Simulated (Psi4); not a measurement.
# NO2 (nitrogen dioxide), step by step

Wanted: a geometry optimisation (UCAM-B3LYP/STO-3G), then vibrational wavenumbers, then a single-point energy (UMP2/cc-pVTZ) of NO2 (nitrogen dioxide). 

The calculation is run with Psi4 1.11.

**Experimental background.**

Nitrogen dioxide is a bent molecule. In the gas phase, a compiled structure gives an N–O bond length of 1.188 ± 0.005 Å and an O–N–O angle of 134.10 ± 0.25° [4].

Its compiled enthalpy of formation from the elements, for the ideal gas at 0 K, is 8.59 ± 0.2 kcal/mol [1]. At 298 K, reference works give 34.23 ± 0.5 kJ/mol [2] and 7.93 kcal/mol [3]. The second of these is about 33 kJ/mol, so the two differ by roughly 1 kJ/mol, more than the uncertainty attached to the first. The molar heat capacity of the gas at constant volume is listed as 6.9 cal/(mol K) at room temperature [8].

The first adiabatic ionisation energy is 9.586 ± 0.002 eV [6] and the electron affinity 2.273 eV [7], both compiled values. The gas-phase proton affinity is tabulated as 591.0 kJ/mol [5]. For the oxygen 1s level, a compilation of gas-phase photoelectron data gives a binding energy of 541.3 eV [11].

The permanent electric dipole moment is listed as 0.316 × 10⁻¹⁸ esu cm, and the mean polarisability volume as 30.2 × 10⁻²⁵ cm³ [9].

In the near infrared, the ν₁+3ν₃ combination band of the main isotopologue, ¹⁶O¹⁴N¹⁶O, is centred at 5984.7 cm⁻¹, a value quoted from earlier work [10]. The same band of ¹⁸O¹⁴N¹⁸O was first observed at 5854 cm⁻¹, with a Fourier-transform spectrometer coupled to an optical cavity that lengthens the absorption path [10]. That measurement was made at room temperature on a gas mixture at a total pressure of 8.2 mbar, prepared by oxygen exchange between NO₂ and H₂¹⁸O [10]. Replacing both oxygen atoms thus lowers the band centre by about 131 cm⁻¹. Because of anharmonicity, both centres lie below the corresponding sums of harmonic wavenumbers.

Sources

[1] a printed reference work, on enthalpies of formation of small gas molecules
[2] a printed reference work, on thermodynamic properties of minerals and nitrogen compounds
[3] a printed reference work, on thermochemical properties of nickel, niobium and nitrogen compounds
[4] a printed reference work, on bond lengths and angles of inorganic molecules
[5] a printed reference work, on gas-phase proton affinities and ionisation energies
[6] a printed reference work, on ionisation energies of gas-phase atoms and small molecules
[7] a printed reference work, on electron affinities and ionization of atoms and molecules
[8] a printed reference work, on kinetic theory and specific heats of gases
[9] a printed reference work, on physical properties of adsorbate gases and vapors
[10] "Experimental observation of the ν1+3ν3 combination bands of 16O14N18O and 18O14N18O in the near infrared spectral region" (2024, doi:10.1016/j.heliyon.2024.e24853)
[11] a printed reference work, on core-level binding energies from photoelectron spectroscopy

This is context; the session makes no direct comparison.

## Step 1: The system as given

NO2: 3 atoms, total charge 0, spin state doublet. As SMILES, `[O]N=O`. All atoms were displaced at random from a relaxed shape. The run starts from this shape.

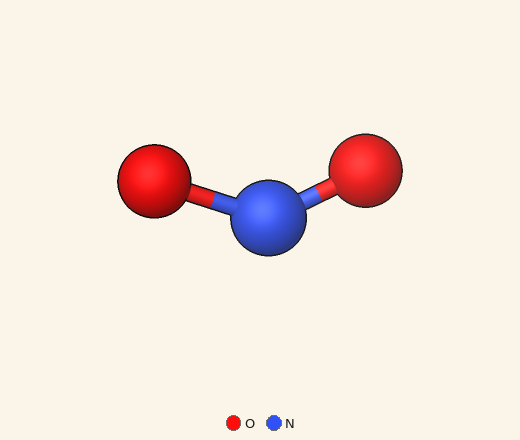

The structure, seen from a chosen angle (oxygen red, nitrogen blue).

## Step 2: A structure relaxation at UCAM-B3LYP/STO-3G (density fitting) (run 1)

calc.py reads:

```python
import psi4

psi4.set_memory('1600 MB')
psi4.set_num_threads(1)
psi4.set_output_file('psi4.out', False)

geom = psi4.geometry("""
0 2
O      0.239513    -1.125504    -0.094589
N     -0.281576    -0.104344    -0.154609
O      0.015568     1.136017     0.148979
symmetry c1
""")

psi4.set_options({
    'basis': 'STO-3G',
    'reference': 'uks',
    'geom_maxiter': 60,
})

E = psi4.optimize('cam-b3lyp', molecule=geom)
print(f'cam-b3lyp energy: {E:.10f} Eh')
geom.save_xyz_file('final.xyz', False)
```

The run is started by

```
python calc.py
```

psi4.out:

```text
[...]
  Running in c1 symmetry.
[...]
  Nuclear repulsion =   63.233763374298192
[...]
  Multiplicity = 2
[...]
  Nalpha       = 12
  Nbeta        = 11
[...]
    Number of basis functions: 15
[...]
   @DF-UKS iter   1:  -202.01856382758902   -7.62397e-01   3.03968e-02 ADIIS/DIIS
[...]
   @DF-UKS iter  13:  -202.18474153027074   -8.81073e-13   9.30697e-09 DIIS
[...]
   @S^2 Observed:                7.554224398E-01
[...]
  @DF-UKS Final Energy:  -202.18474153027074
   => Energetics <=
    Nuclear Repulsion Energy =             60.5105681197124952
    One-Electron Energy =                -398.0731650015618470
    Two-Electron Energy =                 152.9981040678406998
    DFT Exchange-Correlation Energy =     -17.6202487162620862
    Empirical Dispersion Energy =           0.0000000000000000
    VV10 Nonlocal Energy =                  0.0000000000000000
    Total Energy =                       -202.1847415302707418
  UHF NO Occupations:
  HONO-2 :   10  A 1.9997172
  HONO-1 :   11  A 1.9975687
[...]
 Multipole Moments:
 ------------------------------------------------------------------------------------
     Multipole            Electronic (a.u.)      Nuclear  (a.u.)        Total (a.u.)
 ------------------------------------------------------------------------------------
 L = 1.  Multiply by 2.5417464519 to convert [e a0] to [Debye]
 Dipole X            :          0.0268838            0.0027648            0.0296486
 Dipole Y            :          0.0016339            0.0001739            0.0018078
 Dipole Z            :         -0.0000000            0.0000000           -0.0000000
 Magnitude           :                                                    0.0297037
[...]
  -Total Gradient:
     Atom            X                  Y                   Z
    ------   -----------------  -----------------  -----------------
       1       -0.000139320882     0.000214625364     0.000000000000
       2        0.000146285807    -0.000201531344    -0.000000000000
       3       -0.000023410873    -0.000014091613     0.000000000000
[...]
    Final optimized geometry and variables:
    Molecular point group: c1
    Full point group: Cs
    Geometry (in Angstrom), charge = 0, multiplicity = 2:
    O            0.242852329304    -1.149212817805    -0.000000000000
    N           -0.388796294211    -0.024453012544    -0.000000000000
    O            0.097527310723     1.170620706026     0.000000000000
[...]
```

On the terminal:

```text
Optimizer: Optimization complete!
cam-b3lyp energy: -202.1847415303 Eh
```

Wall time 33 s (1 thread of Intel Xeon Platinum 8259CL at 2.50GHz (Skylake/Cascade Lake), shared host); peak memory 0.25 GiB.

The path in brief:

```
step  energy from the first frame kept (eV)  largest force (eV/Å)
   0                                 0.0000               15.2851
   1                                -0.8746                2.8775
   2                                -0.9163                1.0424
   3                                -0.9233                0.4419
   4                                -0.9245                0.1882
   5                                -0.9247                0.0840
   6                                -0.9248                0.0132
```

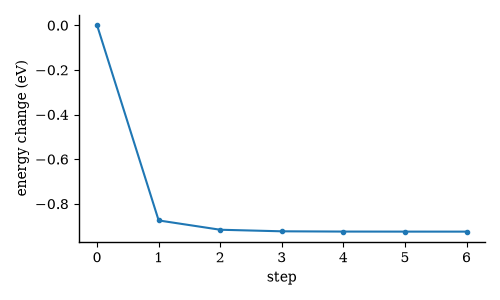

Energy along the run.

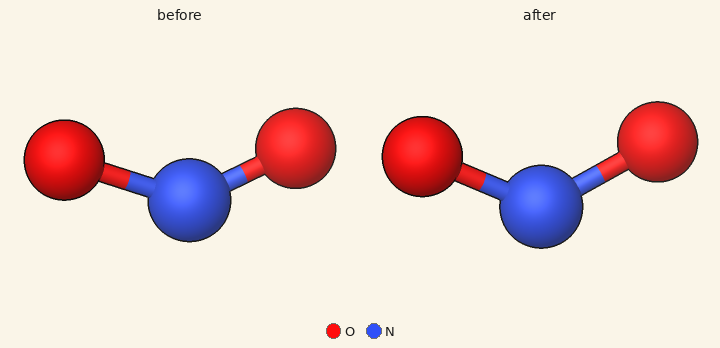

Before and after, at one scale.

After the run. Bond lengths: O1–N2 1.290 Å, N2–O3 1.290 Å. Angles: O1–N2–O3 128.5°.

## Step 3: Vibrational wavenumbers at UCAM-B3LYP/STO-3G (density fitting) (run 2)

no2.inp reads:

```
memory 1.6 GB

molecule m {
  0 2
  O      0.286612    -1.166692    -0.081611
  N     -0.356164    -0.052339    -0.177116
  O      0.033769     1.131677     0.155705
  symmetry c1
}

set {
  basis STO-3G
  reference uks
  t 298.15
  rotational_symmetry_number 2
}

result, w = freq("cam-b3lyp", return_wfn=True)
```

The run is started by

```
psi4 no2.inp no2.out -n 1
```

no2.out:

```text
[...]
  Running in c1 symmetry.
[...]
  Nuclear repulsion =   60.510567317180836
[...]
  Multiplicity = 2
[...]
  Nalpha       = 12
  Nbeta        = 11
[...]
    Number of basis functions: 15
[...]
   @DF-UKS iter   1:  -202.06932255852800   -1.10776e+00   2.96049e-02 DIIS/ADIIS
[...]
   @DF-UKS iter  16:  -202.18474154195528   -2.61196e-11   4.89291e-09 DIIS
[...]
   @S^2 Observed:                7.554224454E-01
[...]
  @DF-UKS Final Energy:  -202.18474154195528
   => Energetics <=
    Nuclear Repulsion Energy =             60.5105587335610409
    One-Electron Energy =                -398.0731475899538054
    Two-Electron Energy =                 152.9980958960806561
    DFT Exchange-Correlation Energy =     -17.6202485816431640
    Empirical Dispersion Energy =           0.0000000000000000
    VV10 Nonlocal Energy =                  0.0000000000000000
    Total Energy =                       -202.1847415419552760
  UHF NO Occupations:
  HONO-2 :   10  A 1.9997172
  HONO-1 :   11  A 1.9975687
[...]
 Multipole Moments:
 ------------------------------------------------------------------------------------
     Multipole            Electronic (a.u.)      Nuclear  (a.u.)        Total (a.u.)
 ------------------------------------------------------------------------------------
 L = 1.  Multiply by 2.5417464519 to convert [e a0] to [Debye]
 Dipole X            :          0.0268839            0.0027648            0.0296487
 Dipole Y            :          0.0016336            0.0001739            0.0018075
 Dipole Z            :         -0.0000357           -0.0000037           -0.0000394
 Magnitude           :                                                    0.0297038
[...]
  -Total Gradient:
     Atom            X                  Y                   Z
    ------   -----------------  -----------------  -----------------
       1       -0.000139190856     0.000214337631     0.000000123055
       2        0.000146104871    -0.000201457938    -0.000000135683
       3       -0.000023359925    -0.000013877275     0.000000034457
[...]
  ==> Harmonic Vibrational Analysis <==
[...]
  Freq [cm^-1]                 632.2927           1322.8517           1523.7782
[...]
  IR activ [km/mol]             2.0850              0.5565              3.8620
[...]
  Total E_0, Enthalpy at 0 [K]                                                         -202.17681596 [Eh]
[...]
  Total H, Enthalpy at  298.15 [K]                                                     -202.17288154 [Eh]
[...]
  Total G, Gibbs energy at  298.15 [K]                                                 -202.20048397 [Eh]
[...]
```

Wall time 66 s (1 thread of Intel Xeon Platinum 8259CL at 2.50GHz (Skylake/Cascade Lake), shared host); peak memory 0.25 GiB.

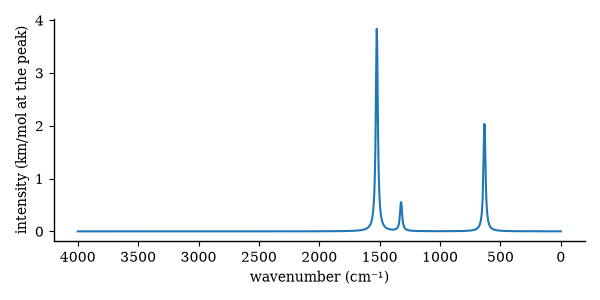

Harmonic infrared spectrum, unscaled, lines broadened by 10 cm⁻¹.

## Step 4: The energy at UMP2/cc-pVTZ (density fitting, density fitting for correlation) (run 3)

input.inp reads:

```
memory 1600 mb

molecule {
  0 2
  O      0.286612    -1.166692    -0.081611
  N     -0.356164    -0.052339    -0.177116
  O      0.033769     1.131677     0.155705
  units angstrom
}

set globals {
  basis cc-pVTZ
  reference uhf
  freeze_core true
}

energy('mp2')
```

The run is started by

```
psi4 -i input.inp -o input.out -n 1
```

input.out:

```text
[...]
  Running in cs symmetry.
[...]
  Nuclear repulsion =   60.510567317180836
[...]
  Multiplicity = 2
[...]
  Nalpha       = 12
  Nbeta        = 11
[...]
    Number of basis functions: 90
[...]
   @DF-UHF iter   1:  -203.91447704705809   -9.39003e-01   8.91074e-03 ADIIS/DIIS
[...]
   @DF-UHF iter  38:  -204.06101824107373   -1.93268e-12   8.51401e-09 DIIS
[...]
   @S^2 Observed:                7.870301506E-01
[...]
    Orbital Energies [Eh]
    ---------------------
    Alpha Occupied:
       1Ap   -20.702796     2Ap   -20.702542     3Ap   -15.896417
       4Ap    -1.600531     5Ap    -1.439595     6Ap    -0.996684
       7Ap    -0.791806     8Ap    -0.782996     1App   -0.712471
       9Ap    -0.588099    10Ap    -0.545560     2App   -0.525097
    Alpha Virtual:
       3App    0.023089    11Ap     0.319852    12Ap     0.392903
      13Ap     0.550980    14Ap     0.573391     4App    0.582051
      15Ap     0.618539    16Ap     0.729587    17Ap     0.733500
      18Ap     0.781387     5App    0.790789     6App    0.832237
      19Ap     0.851161    20Ap     1.134473     7App    1.134876
[...]
  @DF-UHF Final Energy:  -204.06101824107373
   => Energetics <=
    Nuclear Repulsion Energy =             60.5105673171808363
    One-Electron Energy =                -399.6536735781777452
    Two-Electron Energy =                 135.0820880199231624
    Total Energy =                       -204.0610182410737252
  UHF NO Occupations:
  HONO-2 :    8 Ap 1.9945614
  HONO-1 :    9 Ap 1.9880237
  HONO-0 :   10 Ap 1.0000000
  LUNO+0 :   11 Ap 0.0119763
  LUNO+1 :   12 Ap 0.0054386
[...]
 Multipole Moments:
 ------------------------------------------------------------------------------------
     Multipole            Electronic (a.u.)      Nuclear  (a.u.)        Total (a.u.)
 ------------------------------------------------------------------------------------
 L = 1.  Multiply by 2.5417464519 to convert [e a0] to [Debye]
 Dipole X            :         -0.3014248            0.0027648           -0.2986600
 Dipole Y            :         -0.0202700            0.0001739           -0.0200961
 Dipole Z            :          0.0000000            0.0000000            0.0000000
 Magnitude           :                                                    0.2993354
[...]
```

Wall time 4.5 s (1 thread of Intel Xeon Platinum 8259CL at 2.50GHz (Skylake/Cascade Lake), shared host); peak memory 0.22 GiB.

## Step 5: Outcome

```
                                                                           quantity             value
                                  run 1, UCAM-B3LYP/STO-3G: total energy at the end     -202.18474 Eh
                                            run 1, UCAM-B3LYP/STO-3G: dipole moment            0.08 D
                       run 1, UCAM-B3LYP/STO-3G: HOMO energy (highest over α and β)          -6.75 eV
                        run 1, UCAM-B3LYP/STO-3G: LUMO energy (lowest over α and β)           0.56 eV
                                                     run 1, UCAM-B3LYP/STO-3G: ⟨S²⟩             0.755
                               run 2, UCAM-B3LYP/STO-3G: lowest harmonic wavenumber          632 cm⁻¹
                              run 2, UCAM-B3LYP/STO-3G: highest harmonic wavenumber         1524 cm⁻¹
                                        run 2, UCAM-B3LYP/STO-3G: zero-point energy       20.8 kJ/mol
run 2, UCAM-B3LYP/STO-3G: ideal-gas entropy at 298.15 K (symmetry number 2 as used)  58.1 cal/(mol K)
                                                  run 3, UMP2/cc-pVTZ: total energy     -204.75929 Eh
    run 3, UMP2/cc-pVTZ: HOMO energy (Hartree–Fock orbitals) (highest over α and β)         -13.16 eV
     run 3, UMP2/cc-pVTZ: LUMO energy (Hartree–Fock orbitals) (lowest over α and β)          -0.26 eV
                   run 3, UMP2/cc-pVTZ: correlation energy (3 core orbitals frozen)        -698.3 mEh
                             run 3, UMP2/cc-pVTZ: ⟨S²⟩ of the reference determinant             0.787
```

The optimisation (run 1, UCAM-B3LYP/STO-3G) took 7 steps and changed the energy by -0.925 eV. All 3 modes (run 2, UCAM-B3LYP/STO-3G) are real, so the shape is a minimum at this level.
